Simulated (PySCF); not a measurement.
# HBr (hydrogen bromide): CAM-B3LYP/cc-pVTZ

Aim: the vertical singlet–triplet gap of HBr (hydrogen bromide) at CAM-B3LYP/cc-pVTZ, from 2 runs. The job is set up through a Python script.

Program for the calculation: PySCF 2.14.0.

4 further runs of the same task are left out: 4 set aside as unsound or not needed. Runs told in other sessions of the task aren't counted.

**Experimental background.**

Compiled equilibrium bond lengths of gaseous HBr are 0.1414 nm from spectroscopy [12] and 1.4145 Å from microwave spectroscopy [14]; a bond length of 1.41 Å is also tabulated [13]. Rotational constants were obtained from infrared line positions of the gas in an absorption cell, with a grating spectrometer that fully separated the lines of the two bromine isotopes [8]. For H⁷⁹Br, B₀ is 8.3516 ± 0.0001 cm⁻¹ and B₁ is 8.1190 ± 0.0001 cm⁻¹; for H⁸¹Br they are 8.3490 ± 0.0002 and 8.1165 ± 0.0002 cm⁻¹ [8]. The derived equilibrium constant of H⁷⁹Br, Bₑ = 8.4678 ± 0.0001 cm⁻¹ [8], is the one that corresponds to a calculated minimum-energy geometry. A compiled B of 8.46 cm⁻¹ [7] lies close to this equilibrium constant and well above B₀. The same infrared study places the fundamental of H⁷⁹Br at 2558.939 ± 0.001 cm⁻¹, and the first overtone at 5027.378 cm⁻¹ for H⁷⁹Br and 5026.636 cm⁻¹ for H⁸¹Br [8]. It also quotes a third overtone of H⁷⁹Br at 9694.495 cm⁻¹ from earlier photographic work [8]. Anharmonic analysis of the band centres gives a harmonic frequency ωₑ of 2649.855 cm⁻¹ for H⁷⁹Br [8]. Anharmonicity thus lowers the fundamental by about 91 cm⁻¹, and a harmonic calculation belongs beside ωₑ. Of the compiled stretching frequencies, 2558 cm⁻¹ for the vapour [18] matches the fundamental and 2650 cm⁻¹ [12] the harmonic value.

The compiled dissociation energies are 87.5 kcal/mol at 298 K [1], 87 kcal/mol [3] and 362 kJ/mol [2], which agree to within about 4 kJ/mol. A static well depth computed without spin-orbit coupling lies higher than the dissociation energy at absolute zero for two reasons: the zero-point energy of the molecule takes away about 16 kJ/mol, and the spin-orbit stabilisation of the free bromine atom about 15 kJ/mol more. At 298 K, thermal enthalpy restores about 4 kJ/mol. The enthalpy of formation of the gas from the elements is compiled as −36.2 kJ/mol [4, 5] and as −8.66 kcal/mol [6], the same value in different units; at 298 K the reference state of bromine is the liquid, so a calculation that starts from gaseous Br₂ must also include its vaporisation. The permanent dipole moment is compiled as 2.74 × 10⁻³⁰ C m [9], 0.82 D [10] and 0.827 D [11], which agree to about one per cent. Mean polarisability volumes are 3.49 Å³ from molar refraction [16], 3.58 × 10⁻²⁴ cm³ in an older compilation [15] and 3.61 × 10⁻²⁴ cm³ [17]; 1 Å³ equals 10⁻²⁴ cm³, so these values span 0.12 Å³. For the deuterated molecule DBr, the magnitude of the ⁷⁹Br nuclear quadrupole coupling is compiled as 533 MHz [19]. Comparison with a computed electric field gradient also requires the quadrupole moment of the ⁷⁹Br nucleus.

Sources

[1] a printed reference work, on bond dissociation energies of gaseous molecules
[2] a printed reference work, on chemical bonds, bond energies and intermolecular forces
[3] a printed reference work, on electronegativity, bond polarity and oxidation numbers
[4] a printed reference work, on thermochemical and physical properties of inorganic compounds
[5] a printed reference work, on standard thermodynamic data of elements and compounds
[6] a printed reference work, on heats and free energies of formation of compounds
[7] a printed reference work, on rotational energy levels and spectroscopy of linear molecules
[8] "Infrared Spectrum of Hydrobromic Aid" (1960, doi:10.6028/jres.064A.039)
[9] a printed reference work, on preparation and properties of halogens and hydrogen halides
[10] a printed reference work, on bond lengths and dipole moments of small molecules
[11] a printed reference work, on permittivity and dipole moments of gases
[12] a printed reference work, on molecular spectroscopy data for small molecules
[13] a printed reference work, on bond energies and bond lengths of simple molecules
[14] a printed reference work, on bond lengths and angles of gas-phase inorganic molecules
[15] a printed reference work, on heats of formation and intermolecular forces of molecules
[16] a printed reference work, on dipole moments and polarizabilities of small molecules
[17] a printed reference work, on molecular dipole moments, polarizabilities and electron affinities
[18] a printed reference work, on XH stretching frequencies of simple hydrides
[19] a printed reference work, on nuclear quadrupole coupling in diatomic halides

The runs below aren't set against these values.

### 1 The molecule

The species is HBr (2 atoms), meant as a singlet with charge 0. As SMILES, `Br`. Geometry: relaxed at GFN2-xTB.

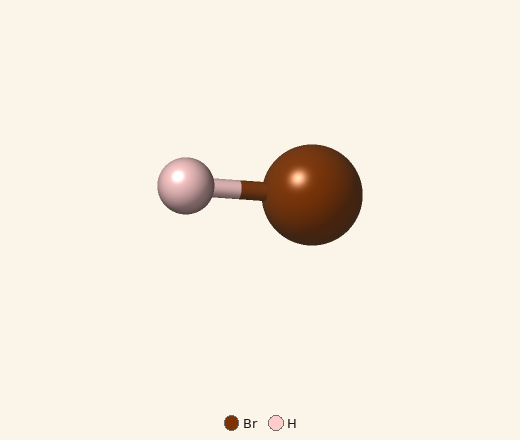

Viewed from a chosen angle; bromine brown, hydrogen pink.

### 2 A single-point energy at CAM-B3LYP/cc-pVTZ

Contents of start.xyz:

```xyz
2

Br    -0.594900     0.214950    -0.300840
H      0.594900    -0.214950     0.300840
```

Contents of job.py:

```python
from pyscf import gto, dft

molecule = gto.M(
    atom='start.xyz',
    basis='cc-pvtz',
    charge=0,
    verbose=4,
    max_memory=1860,
)

calc0 = dft.RKS(molecule, xc='cam-b3lyp')
calc0.grids.level = 5
calc0.conv_tol = 1e-10
calc0.kernel()
if not calc0.converged:
    calc0 = calc0.newton().run(calc0.mo_coeff, calc0.mo_occ)

etot = calc0.e_tot
print('E = %.10f Eh' % etot)
```

On the command line:

```bash
$ OMP_NUM_THREADS=1 python job.py
```

Standard output:

```text
PySCF version 2.14.0

[INPUT] num. atoms = 2
[INPUT] num. electrons = 36
[INPUT] charge = 0
[INPUT] spin (= nelec alpha-beta = 2S) = 0
[INPUT] symmetry False subgroup None
[INPUT] Mole.unit = angstrom
[INPUT] Symbol           X                Y                Z      unit          X                Y                Z       unit  Magmom
[INPUT]  1 Br    -0.594900000000   0.214950000000  -0.300840000000 AA   -1.124198071504   0.406196630475  -0.568505207314 Bohr   0.0
[INPUT]  2 H      0.594900000000  -0.214950000000   0.300840000000 AA    1.124198071504  -0.406196630475   0.568505207314 Bohr   0.0

nuclear repulsion = 13.2211464727622
number of shells = 16
number of NR pGTOs = 127
number of NR cGTOs = 57
basis = cc-pvtz
ecp = {}

******** <class 'pyscf.dft.rks.RKS'> ********
method = RKS
initial guess = minao
damping factor = 0
level_shift factor = 0
DIIS = <class 'pyscf.scf.diis.CDIIS'>
diis_start_cycle = 1
diis_space = 8
diis_damp = 0
SCF conv_tol = 1e-10
SCF conv_tol_grad = None
SCF max_cycles = 50
direct_scf = True
direct_scf_tol = 1e-13
XC library pyscf.dft.libxc version 7.0.0
    S. Lehtola, C. Steigemann, M. J.T. Oliveira, and M. A.L. Marques.,  SoftwareX 7, 1–5 (2018)
XC functionals = cam-b3lyp
    T. Yanai, D. P. Tew, and N. C. Handy.,  Chem. Phys. Lett. 393, 51 (2004)
radial grids:
    Treutler-Ahlrichs [JCP 102, 346 (1995); DOI:10.1063/1.469408] (M4) radial grids

becke partition: Becke, JCP 88, 2547 (1988); DOI:10.1063/1.454033
pruning grids: <function nwchem_prune>
grids dens level: 5
symmetrized grids: False
atomic radii adjust function: <function treutler_atomic_radii_adjust>
small_rho_cutoff = 0
Set gradient conv threshold to 1e-05
Initial guess from minao.
tot grids = 68280
init E= -2573.84228346576
  HOMO = -0.367861697402367  LUMO = 0.00456919536692002  gap/eV = 10.13436
cycle= 1 E= -2574.91848078243  delta_E= -1.08  |g|= 0.225  |ddm|= 1.07
  HOMO = -0.363934758491304  LUMO = 0.0195640872232525  gap/eV = 10.43554
cycle= 2 E= -2574.92695481137  delta_E= -0.00847  |g|= 0.117  |ddm|= 0.273
  HOMO = -0.372655538892328  LUMO = 0.0318240983340656  gap/eV = 11.00645
cycle= 3 E= -2574.93037080956  delta_E= -0.00342  |g|= 0.0184  |ddm|= 0.0881
  HOMO = -0.372329676906049  LUMO = 0.0319865082993367  gap/eV = 11.00200
cycle= 4 E= -2574.93044341345  delta_E= -7.26e-05  |g|= 0.00408  |ddm|= 0.0141
  HOMO = -0.372906644311505  LUMO = 0.032420123451395  gap/eV = 11.02950
cycle= 5 E= -2574.93044757333  delta_E= -4.16e-06  |g|= 0.00108  |ddm|= 0.00355
  HOMO = -0.372628475438497  LUMO = 0.0325027532890472  gap/eV = 11.02418
cycle= 6 E= -2574.93044784541  delta_E= -2.72e-07  |g|= 0.000217  |ddm|= 0.00116
  HOMO = -0.372690342100453  LUMO = 0.0324627284379817  gap/eV = 11.02478
cycle= 7 E= -2574.93044785619  delta_E= -1.08e-08  |g|= 1.46e-05  |ddm|= 0.000197
  HOMO = -0.372686281212603  LUMO = 0.0324650624694893  gap/eV = 11.02473
cycle= 8 E= -2574.93044785631  delta_E= -1.15e-10  |g|= 1.21e-06  |ddm|= 2.57e-05
  HOMO = -0.372686588721985  LUMO = 0.0324649534797397  gap/eV = 11.02474
cycle= 9 E= -2574.93044785631  delta_E= -6.82e-12  |g|= 9.49e-08  |ddm|= 2.73e-06
  HOMO = -0.372686569118605  LUMO = 0.0324649661471659  gap/eV = 11.02473
Extra cycle  E= -2574.9304478563  delta_E= 1.23e-11  |g|= 3.72e-08  |ddm|= 1.54e-07
converged SCF energy = -2574.9304478563
E = -2574.9304478563 Eh
```

Run time: 4.2 s. Hardware: 1 thread of AMD EPYC 9R45 (Zen 5), shared host; peak memory 0.27 GiB.

### 3 The triplet, same level

Contents of calc.py:

```python
from pyscf import gto, dft

molecule = gto.M(
    atom='''
Br      -0.594900       0.214950      -0.300840
H        0.594900      -0.214950       0.300840
''',
    charge=0,
    basis='cc-pvtz',
    max_memory=1860,
    spin=2,
    verbose=3,
)

mf = dft.UKS(molecule)
mf.xc = 'cam-b3lyp'
mf.conv_tol = 1e-10
mf.grids.level = 5
mf.kernel()
if not mf.converged:
    mf = mf.newton().run(mf.mo_coeff, mf.mo_occ)

e_tot = mf.e_tot
print(f'total energy: {e_tot:.8f} hartree')
```

On the command line:

```bash
$ OMP_NUM_THREADS=1 python calc.py
```

Standard output:

```text
WARN: HOMO 0.00456919536692091 >= LUMO -0.367861697402367

WARN: HOMO -0.15725816761102 >= LUMO -0.264224682722094

WARN: HOMO -0.143679916253604 >= LUMO -0.224164507138397

WARN: HOMO -0.142402837669468 >= LUMO -0.213985327023402

WARN: HOMO -0.143374310947594 >= LUMO -0.214704324494981

WARN: HOMO -0.143229363413268 >= LUMO -0.214339251996793

WARN: HOMO -0.143267169036815 >= LUMO -0.214218684549532

WARN: HOMO -0.143263884987467 >= LUMO -0.214214526546576

WARN: HOMO -0.143259902258479 >= LUMO -0.214208540389197

WARN: HOMO -0.143260144046796 >= LUMO -0.214209078592481

WARN: HOMO -0.143260051605304 >= LUMO -0.214209089971574

converged SCF energy = -2574.69149948634  <S^2> = 2.003607  2S+1 = 3.0024037
total energy: -2574.69149949 hartree
```

It took 5.4 s on 1 thread of AMD EPYC 9R45 (Zen 5), shared host; peak memory 0.28 GiB.

### 4 Outcome

Level: CAM-B3LYP/cc-pVTZ.

```
                                        quantity           value
                           singlet: total energy  -2574.93045 Eh
                          singlet: dipole moment          0.95 D
                            singlet: HOMO energy       -10.14 eV
                            singlet: LUMO energy         0.88 eV
                          singlet: HOMO–LUMO gap        11.02 eV
                           triplet: total energy  -2574.69150 Eh
                          triplet: dipole moment          1.38 D
     triplet: HOMO energy (highest over α and β)        -3.90 eV
                                   triplet: ⟨S²⟩           2.004
vertical energy of the triplet above the singlet        6.502 eV
```

At this shape the triplet lies 6.50 eV (150 kcal/mol) above the singlet.
